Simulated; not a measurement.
# ZnSe: energy over two strains

A grid of calculations on ZnSe (F-43m, No. 216; 2 atoms in the cell), to see where the energy is lowest and how it rises around there.

Program: an electronic-structure code. Level of theory: DFT LDA, scalar-relativistic, plane waves, PAW. These are calculated values, not measurements.

8 further runs of the same task are left out: 8 set aside as unsound or not needed.

**What was measured.**

From a printed reference work, data compilation, for a bulk crystal of ZnSe at 300 K: lattice constant a 5.6685 ± 0.0004 Å.

The results are compared with them further down.

## Step 1: The starting structure

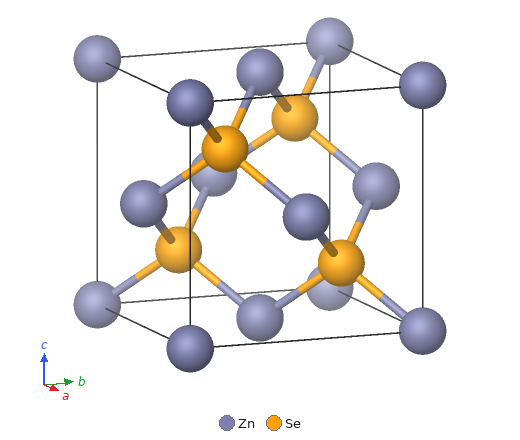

The starting structure, seen slightly off an axis (zinc blue, selenium orange). Atoms on the faces are drawn again on the opposite ones. The cell drawn here is the conventional one.

As a file:

```cif
data_structure
_symmetry_space_group_name_H-M 'F-43m'
_symmetry_Int_Tables_number 216
_cell_length_a 5.6676
_cell_length_b 5.6676
_cell_length_c 5.6676
_cell_angle_alpha 90.000
_cell_angle_beta 90.000
_cell_angle_gamma 90.000
_cell_volume 182.05
loop_
_atom_site_label
_atom_site_type_symbol
_atom_site_symmetry_multiplicity
_atom_site_Wyckoff_symbol
_atom_site_fract_x
_atom_site_fract_y
_atom_site_fract_z
_atom_site_occupancy
Zn1 Zn 4 a 0.00000 0.00000 0.00000 1
Se1 Se 4 c 0.25000 0.25000 0.25000 1
```

Source of the structure: the Crystallography Open Database.

## Step 2: A first look at the start

The input, input.yaml:

```yaml
crystal:
  lattice:
    - [0.0, 2.8338, 2.8338]
    - [2.8338, 0.0, 2.8338]
    - [2.8338, 2.8338, 0.0]
  atoms:
    - { symbol: Zn, position: [0.0, 0.0, 0.0] }
    - { symbol: Se, position: [0.75, 0.75, 0.75] }
basis:
  ecutwfc: 520.0
kpoints:
  mp_grid: { grid: [6, 6, 6] }
hamiltonian:
  xc: lda
  pseudopotentials: { kind: paw, paw: { folder: soft_1 } }
scf:
  occupations: { method: gaussian, width: 0.1 }
output:
  forces: true
  stress: true
  eigenvalues: true
```

The run is started by

```
> dft run input.yaml --threads 1 --pin off --max-ram 2048MiB --backend cpu --events-out ev --progress --plain --runs-dir out
```

Log:

```text
Warning: <dir> the record states the generating functional pbe (its physics header spells it `PBE`), which answers neither for hamiltonian.xc's functional nor for the lda family's — results may be inconsistent (PPs are generated against a specific XC)
Warning: <dir> the record states the generating functional pbe (its physics header spells it `PBE`), which answers neither for hamiltonian.xc's functional nor for the lda family's — results may be inconsistent (PPs are generated against a specific XC)
Warning: RAYON_NUM_THREADS=1 ignored (pool sized by the plan → 1); use --threads N
Engine: dft, x86_64-unknown-linux-gnu
Pseudopotentials: kind: paw
Pseudopotential: Zn, paw, valence charge 12, recommended cutoff 420 eV (normal), <dir>
Pseudopotential: Se, paw, valence charge 16, recommended cutoff 420 eV (normal), <dir>
Functional definition: SPW92
  exchange = slater_x
  correlation = pw_c
Crystal: 2 atoms, lattice volume = 45.513 Å³
Basis set: ecut = 520 eV, 1243 PW (Γ)
Bands: 18, of which v1, the nominal top of the filled ones, is band 14 counted from 1 (13 counted from 0)
Symmetry: 24 space group operations
Space group: F-43m (ITA 216), of the structure as read, at distance tolerance 3.6e-5 Å
k-points: 16 of 216 (time reversal used)
Non-local potential: Zn, projectors of the file, l = 0: 2, l = 1: 2, l = 2: 3, l = 3: 1
Non-local potential: Se, projectors of the file, l = 0: 2, l = 1: 2, l = 2: 3, l = 3: 1
PAW form: soft (Blöchl's): semilocal exchange-correlation on the pseudo side does not see the compensation charge
PAW frozen core: Zn, regenerated for the run's functional, and the local potential with it (the file was generated under x = pbe(κ = 0.804, μ = 0.2195149727645171), c = pbe(β = 0.06672455060314922))
PAW frozen core: Se, regenerated for the run's functional, and the local potential with it (the file was generated under x = pbe(κ = 0.804, μ = 0.2195149727645171), c = pbe(β = 0.06672455060314922))
PAW one-centre angular grid: Zn, 590 points (default); XC on 64 Gauss nodes
PAW one-centre angular grid: Se, 590 points (default); XC on 64 Gauss nodes
Initial density: superposition of atomic densities (chi_scale 0.1, normalization cell, long waves kept (reshape's long-wave potential 0.00 eV rms))
Initial wavefunctions: pseudopotential atomic-orbital guess
Functional: x = slater, c = lda
SCF iter   1: F=—  HF=-8631.191790 eV  |F-HF|=—  |Δ(HF+E_count)|=         —  Δρ=5.97e-2  dr2=1.04e0  ethr=3.10e-3  ⟨swp⟩=5.6  Hψ=1590  notcnv=0
preconditioner: auto → none  [insulator: Δε(μ)=0.970 eV  Ē_g=12.766 eV  σ=0.100 eV  W_gap=1.00  n_scr=14 (ndim 8)  ℏωp=23.4 eV  f_vac=0.058  D(μ)=0.00/eV (n_scr^D=0)  ε∞_Penn≈4.3]
SCF iter   2: F=—  HF=-8630.925802 eV  |F-HF|=—  |Δ(HF+E_count)|=   2.66e-1  Δρ=2.52e-2  dr2=1.87e-1  ethr=3.10e-3  ⟨swp⟩=3.0  Hψ=662  notcnv=0
SCF iter   3: F=—  HF=-8630.837505 eV  |F-HF|=—  |Δ(HF+E_count)|=   8.83e-2  Δρ=1.15e-2  dr2=3.13e-2  ethr=6.69e-4  ⟨swp⟩=2.1  Hψ=604  notcnv=0
SCF iter   4: F=—  HF=-8630.829823 eV  |F-HF|=—  |Δ(HF+E_count)|=   7.68e-3  Δρ=2.90e-3  dr2=2.08e-3  ethr=1.12e-4  ⟨swp⟩=2.0  Hψ=607  notcnv=0
SCF iter   5: F=—  HF=-8630.830323 eV  |F-HF|=—  |Δ(HF+E_count)|=   5.01e-4  Δρ=1.03e-3  dr2=3.81e-4  ethr=7.45e-6  ⟨swp⟩=2.0  Hψ=490  notcnv=0
SCF iter   6: F=—  HF=-8630.830375 eV  |F-HF|=—  |Δ(HF+E_count)|=   5.19e-5  Δρ=6.52e-5  dr2=1.21e-6  ethr=1.36e-6  ⟨swp⟩=2.0  Hψ=512  notcnv=0
SCF iter   7: F=—  HF=-8630.830374 eV  |F-HF|=—  |Δ(HF+E_count)|=   7.28e-7  Δρ=3.34e-5  dr2=4.36e-7  ethr=3.57e-10  ⟨swp⟩=7.2  Hψ=1715  notcnv=0
SCF iter   8: F=-8630.830374 eV  HF=-8630.830374 eV  |F-HF|=2.16e-8  |Δ(HF+E_count)|=   2.09e-7  Δρ=1.14e-5  dr2=3.07e-8  ethr=3.57e-10  ⟨swp⟩=3.0  Hψ=1215  notcnv=0
SCF 1 converged in 8 iterations: F = -8630.830374 eV  dr2 = 3.07e-8
SCF converged after 8 iterations
Free energy (F): -8630.830374 eV
Harris-Foulkes:  -8630.830374 eV  (|F-HF|=2.16e-8)
Internal energy: -8630.830374 eV  (E = F + TS)
E sigma→0 (E₀):  -8630.830374 eV
Fermi energy:    6.738066 eV
--- Per-component energies (eV) ---
  E_band       = -400.799089
  E_kinetic    = 258.951614
  E_local      = -4850.035520  (includes V_loc(G=0)·N_el)
  E_nonlocal   = 472.637184
  E_hartree    = 2238.781317
  E_xc         = -162.310868
  E_vxc        = -141.960365  (∫ρ·V_xc dr)
  E_paw        = -3871.685847  (= ΣΔE_a)
  E_vpaw       = -617.962380  (= ΣTr[D̂ρ^β])
  E_aug_tail   = 0.000087  (compensation charges beyond the density's cutoff)
  E_ewald      = -2720.942845
  E_core_change = 3.774503  (= ΣΔE_core)
  E_smearing   = -0.000000  (= −TS)
  E_closure    = 0.000000  (closes the sum)
  Σ components = -8630.830374   (vs F -8630.830374, Δ=0.00e0)
--- Forces (eV/Å), atoms counted from 1 ---
  atom   1  Zn    -0.00000000     0.00000000     0.00000000
  atom   2  Se     0.00000000     0.00000000     0.00000000
  max |Σ_I F_I| component: 2.24e-16 eV/Å
--- Stress (GPa, compression-positive) ---
       -3.382285       0.000000      -0.000000
        0.000000      -3.382285       0.000000
       -0.000000       0.000000      -3.382285
  P = ⅓ Tr σ = -3.3823 GPa (-33.823 kbar)
--- Band table (eV; the first three rows and the last of 16) ---
  k-point 0: bands = ["-40.8344", "-40.8344", "-40.8344", "-40.8300", "-40.8300", "-7.1077", "-0.4448", "-0.4448", "-0.4448", "-0.0846", "-0.0846", "6.2194", "6.2194", "6.2194", "7.2462", "11.9303", "11.9303", "11.9303"]
  k-point 1: bands = ["-40.8344", "-40.8343", "-40.8343", "-40.8300", "-40.8300", "-6.9319", "-0.4284", "-0.4187", "-0.4187", "-0.0864", "-0.0864", "4.2432", "5.9640", "5.9640", "8.5729", "11.9518", "12.3333", "12.3333"]
  k-point 2: bands = ["-40.8344", "-40.8342", "-40.8342", "-40.8300", "-40.8300", "-6.5374", "-0.3750", "-0.3750", "-0.2741", "-0.0784", "-0.0784", "2.0880", "5.5334", "5.5334", "8.7062", "12.6077", "12.6077", "13.5921"]
  k-point 15: bands = ["-40.8345", "-40.8342", "-40.8340", "-40.8301", "-40.8299", "-6.0388", "-0.3475", "-0.2349", "-0.1623", "-0.0705", "0.1868", "1.4445", "3.5615", "3.6348", "10.5350", "10.9031", "14.3330", "14.6694"]
```

It took 1.7 s on 1 thread of Intel Xeon 6975P-C (Granite Rapids), shared host; peak memory 0.37 GiB.

Read-out: pressure -3.4 GPa, largest force 0.00 eV/Å, gap on this mesh 1.03 eV. By this gap the next run takes a mesh of 8×8×8 and a smearing of 0.02 eV.

(Part 1 of 4 ends here.)
